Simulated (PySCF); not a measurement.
**Li2 (lithium dimer) at 6 levels**

We compute a comparison of 6 runs (B2PLYP/6-31G, B3LYP/6-31G, M06-2X/6-31G, QCISD(T)/6-31G, CISD/6-31G, CCSD(T)/6-31G) of Li2 (lithium dimer). Input form: a Python script.

The results are computed with PySCF 2.14.0.

2 further runs of the same task are left out: 2 set aside as unsound or not needed.

**What is known from experiment.**

Li₂ (dilithium), free molecule: measured properties

In its X ¹Σg⁺ ground state, gas-phase Li₂ is held together by a single long, weak σ bond formed mainly from the two 2s electrons, and the values that follow, all from reference works, describe that bond and the response of its electrons.

The equilibrium bond length is given as 2.673 Å [10], 2.672 Å [7] and 2.67 Å [9], from spectroscopy. The rotational constant Bₑ is 0.6726 cm⁻¹ [10] or 0.672 cm⁻¹ [9], and a further work gives B as 0.67 cm⁻¹ [11]. Taken with the bond length, these constants correspond to ⁷Li₂; for ⁶Li₂ the same bond length would give a Bₑ about 17% larger.

The harmonic stretching wavenumber is 351.4 cm⁻¹ [9] or, rounded, 351 cm⁻¹ [8]. The 351.3 cm⁻¹ given for the Li–Li stretch [7] is also the harmonic constant, not the observed fundamental, and matches these. The harmonic constant is the one to set beside a calculated harmonic frequency, with the mass of ⁷Li used for both atoms.

The weakness of the bond shows in its dissociation energy. Spectroscopic data give D₀, counted from the ground vibrational level, as 8342 cm⁻¹ [5], or about 100 kJ/mol. Another compiled value is 101.0 ± 1.2 kJ/mol [6], and a third, 105 kJ/mol [4], is somewhat above the usual D₀. For comparison with calculation, D₀ is the best defined of the three, but it already includes the zero-point energy: the depth of the potential well, Dₑ, is larger by about 2 kJ/mol.

Removing one electron from the dimer takes 5.1127 ± 0.0003 eV [2], in agreement with a compiled 5.11 eV [1]. A lower figure of 4.96 eV [3] is an old value, about 0.15 eV below the other two, and is not a sound reference.

The diffuse bonding electrons also make the molecule highly polarizable. The average static dipole polarizability is 34 × 10⁻²⁴ cm³ [12], an older value, to be compared with one third of the trace of the calculated tensor.

Sources

[1] a printed reference work, on ionic radii, ionisation potentials and electron affinities
[2] a printed reference work, on gas-phase ionization energies and ion heats of formation
[3] a printed reference work, on Hartree-Fock wave functions of diatomic molecules
[4] a printed reference work, on bond dissociation and ionization energies of small molecules
[5] a printed reference work, on spectroscopic constants of ground-state diatomic molecules
[6] a printed reference work, on dissociation energies of small intermetallic molecules
[7] a printed reference work, on molecular spectroscopy data for small molecules
[8] a printed reference work, on vibrational spectra of diatomic molecules
[9] a printed reference work, on molecular orbitals and spectroscopic parameters of dimers
[10] a printed reference work, on spectroscopic constants of diatomic molecules
[11] a printed reference work, on rotational energy levels and spectroscopy of linear molecules
[12] a printed reference work, on average electric dipole polarizabilities of molecules

This is context; the session makes no direct comparison.

**1. Starting point**

The species is Li2 (2 atoms), meant as a singlet with charge 0. SMILES: `[Li][Li]`. Geometry: the measured bond length.

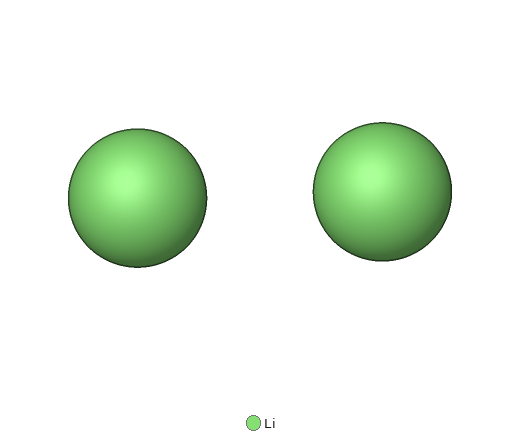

The structure, seen from a chosen angle (lithium green).

**2. The energy at B2PLYP/6-31G (run 1)**

Contents of geometry.xyz:

```xyz
2

Li     0.000000     0.000000     0.000000
Li     0.000000     0.000000     2.672900
```

Contents of run.py:

```python
from pyscf import gto, dft, mp

mol = gto.M(
    atom='geometry.xyz',
    verbose=3,
    basis='6-31g',
    charge=0,
    max_memory=1860,
)

myscf = dft.RKS(mol, xc='0.53*HF + 0.47*B88, 0.73*LYP')
myscf.conv_tol = 1e-10
myscf.grids.level = 5
myscf.kernel()
if not myscf.converged:
    myscf = myscf.newton().run(myscf.mo_coeff, myscf.mo_occ)

pt = mp.MP2(myscf).run()
e_tot = myscf.e_tot + 0.27 * pt.e_corr
print('PT2 part  %.8f' % (0.27 * pt.e_corr))
print(f'total energy: {e_tot:.8f} hartree')
```

Command:

```sh
$ OMP_NUM_THREADS=1 python run.py
```

Standard output:

```text
converged SCF energy = -14.9595314436142
E(RMP2) = -14.9830163974902  E_corr = -0.0234849538759587
E(SCS-RMP2) = -14.987628754387  E_corr = -0.0280973107727813
PT2 part  -0.00634094
total energy: -14.96587238 hartree
```

It took 1 s on 1 thread of Arm Neoverse V2, shared host; peak memory 0.16 GiB.

**3. A single-point energy at B3LYP/6-31G (run 2)**

Changes to geometry.xyz since step 2:

```diff
@@ -1,3 +1,3 @@
 2
-
+Li2
 Li     0.000000     0.000000     0.000000
```

Contents of input.py:

```python
# lithium dimer
from pyscf import gto, dft

system = gto.Mole()
system.atom = 'geometry.xyz'
system.max_memory = 1860
system.verbose = 4
system.charge = 0
system.basis = '6-31g'
system.build()

calc0 = dft.RKS(system, xc='b3lyp')
calc0.grids.level = 5
calc0.conv_tol = 1e-10
calc0.kernel()
if not calc0.converged:
    calc0 = calc0.newton().run(calc0.mo_coeff, calc0.mo_occ)

energy = calc0.e_tot
print('Final energy', energy)
```

Command:

```sh
$ OMP_NUM_THREADS=1 python input.py
```

Standard output:

```text
PySCF version 2.14.0

[INPUT] num. atoms = 2
[INPUT] num. electrons = 6
[INPUT] charge = 0
[INPUT] spin (= nelec alpha-beta = 2S) = 0
[INPUT] symmetry False subgroup None
[INPUT] Mole.unit = angstrom
[INPUT] Symbol           X                Y                Z      unit          X                Y                Z       unit  Magmom
[INPUT]  1 Li     0.000000000000   0.000000000000   0.000000000000 AA    0.000000000000   0.000000000000   0.000000000000 Bohr   0.0
[INPUT]  2 Li     0.000000000000   0.000000000000   2.672900000000 AA    0.000000000000   0.000000000000   5.051048958350 Bohr   0.0

nuclear repulsion = 1.78180811039695
number of shells = 10
number of NR pGTOs = 44
number of NR cGTOs = 18
basis = 6-31g
ecp = {}

******** <class 'pyscf.dft.rks.RKS'> ********
method = RKS
initial guess = minao
damping factor = 0
level_shift factor = 0
DIIS = <class 'pyscf.scf.diis.CDIIS'>
diis_start_cycle = 1
diis_space = 8
diis_damp = 0
SCF conv_tol = 1e-10
SCF conv_tol_grad = None
SCF max_cycles = 50
direct_scf = True
direct_scf_tol = 1e-13
XC library pyscf.dft.libxc version 7.0.0
    S. Lehtola, C. Steigemann, M. J.T. Oliveira, and M. A.L. Marques.,  SoftwareX 7, 1–5 (2018)
XC functionals = b3lyp
    P. J. Stephens, F. J. Devlin, C. F. Chabalowski, and M. J. Frisch.,  J. Phys. Chem. 98, 11623 (1994)
radial grids:
    Treutler-Ahlrichs [JCP 102, 346 (1995); DOI:10.1063/1.469408] (M4) radial grids

becke partition: Becke, JCP 88, 2547 (1988); DOI:10.1063/1.454033
pruning grids: <function nwchem_prune>
grids dens level: 5
symmetrized grids: False
atomic radii adjust function: <function treutler_atomic_radii_adjust>
small_rho_cutoff = 0
Set gradient conv threshold to 1e-05
Initial guess from minao.
tot grids = 83152
init E= -14.9856459117018
  HOMO = -0.156804925376381  LUMO = -0.0707039400661962  gap/eV = 2.34293
cycle= 1 E= -15.0119242004471  delta_E= -0.0263  |g|= 0.037  |ddm|= 0.712
  HOMO = -0.121101118019941  LUMO = -0.0430687386762754  gap/eV = 2.12337
cycle= 2 E= -15.0135945625876  delta_E= -0.00167  |g|= 0.0111  |ddm|= 0.257
  HOMO = -0.132609747815183  LUMO = -0.0494350948018944  gap/eV = 2.26330
cycle= 3 E= -15.0137805695643  delta_E= -0.000186  |g|= 0.000184  |ddm|= 0.0635
  HOMO = -0.132461796534752  LUMO = -0.0493291752635244  gap/eV = 2.26215
cycle= 4 E= -15.0137806125278  delta_E= -4.3e-08  |g|= 5.39e-06  |ddm|= 0.000829
  HOMO = -0.132459167413634  LUMO = -0.0493264890376429  gap/eV = 2.26216
cycle= 5 E= -15.0137806125757  delta_E= -4.79e-11  |g|= 5.04e-07  |ddm|= 5.19e-05
  HOMO = -0.13245987674196  LUMO = -0.0493268137482712  gap/eV = 2.26217
Extra cycle  E= -15.0137806125761  delta_E= -3.52e-13  |g|= 1.28e-07  |ddm|= 4.09e-06
converged SCF energy = -15.0137806125761
Final energy -15.01378061257607
```

Run time: 0.94 s. Hardware: 1 thread of Arm Neoverse V2, shared host; peak memory 0.16 GiB.

Runs 3 to 5 aren't shown in full; the table further down has their settings and results.

**4. A single-point energy at CCSD(T)/6-31G (run 6)**

Contents of run.py:

```python
from pyscf import gto, scf, cc

system = gto.M(
    atom=[
    ('Li', (0.000000, 0.000000, 0.000000)),
    ('Li', (0.000000, 0.000000, 2.672900)),
],
    max_memory=1860,
    charge=0,
    basis='6-31g',
    verbose=3,
)

mf = scf.RHF(system)
mf.conv_tol = 1e-10
mf.kernel()
if not mf.converged:
    mf = mf.newton().run(mf.mo_coeff, mf.mo_occ)

mycc = cc.CCSD(mf)
mycc.kernel()
e_t = mycc.ccsd_t()
e_final = mycc.e_tot + e_t
print(f'total energy: {e_final:.8f} hartree')
```

Command:

```sh
$ OMP_NUM_THREADS=1 python run.py
```

Standard output:

```text
converged SCF energy = -14.8657123463
E(CCSD) = -14.89347874353744  E_corr = -0.02776639723748536
CCSD(T) correction = -4.4969507193228e-05
total energy: -14.89352371 hartree
```

Wall time 0.54 s (1 thread of Arm Neoverse V2, shared host); peak memory 0.1 GiB.

**5. The series**

| run | level | frozen core orbitals | integration grid | energy (Eh) | dipole moment (D) of the reference | HOMO energy (eV) | LUMO energy (eV) | wall time |
| --- | --- | --- | --- | --- | --- | --- | --- | --- |
| 1 | B2PLYP/6-31G | 0 | 5 | -14.965872 | 0.00 | -4.11 | -0.54 | 1 s |
| 2 | B3LYP/6-31G | – | 5 | -15.013781 | 0.00 | -3.60 | -1.34 | 0.94 s |
| 3 | M06-2X/6-31G | – | 5 | -14.995945 | 0.00 | -4.21 | -0.70 | 1.3 s |
| 4 | QCISD(T)/6-31G | 0 | – | -14.893523 | 0.00 | -4.84 | 0.47 | 0.54 s |
| 5 | CISD/6-31G | 0 | – | -14.893451 | 0.00 | -4.84 | 0.47 | 0.54 s |
| 6 | CCSD(T)/6-31G | 0 | – | -14.893524 | 0.00 | -4.84 | 0.47 | 0.54 s |

**6. Outcome**

| quantity | value |
| --- | --- |
| run 6: total energy | -14.89352 Eh |
| run 6: dipole moment (Hartree–Fock density) | 0.00 D |
| run 6: HOMO energy (Hartree–Fock orbitals) | -4.84 eV |
| run 6: LUMO energy (Hartree–Fock orbitals) | 0.47 eV |
| run 6: HOMO–LUMO gap (Hartree–Fock orbitals) | 5.32 eV |
| run 6: correlation energy | -27.8 mEh |
| run 6: (T) correction | -0.04 mEh |
| run 6: T1 diagnostic | 0.011 |

**Reading.** Over runs 1, 2, 3 the HOMO–LUMO gap runs from 2.26 eV (B3LYP/6-31G) to 3.57 eV (B2PLYP/6-31G). A double hybrid's value is that of its SCF part. Totals of different functionals can't be ranked against each other. All runs together took 4.9 s, the longest 1.3 s.
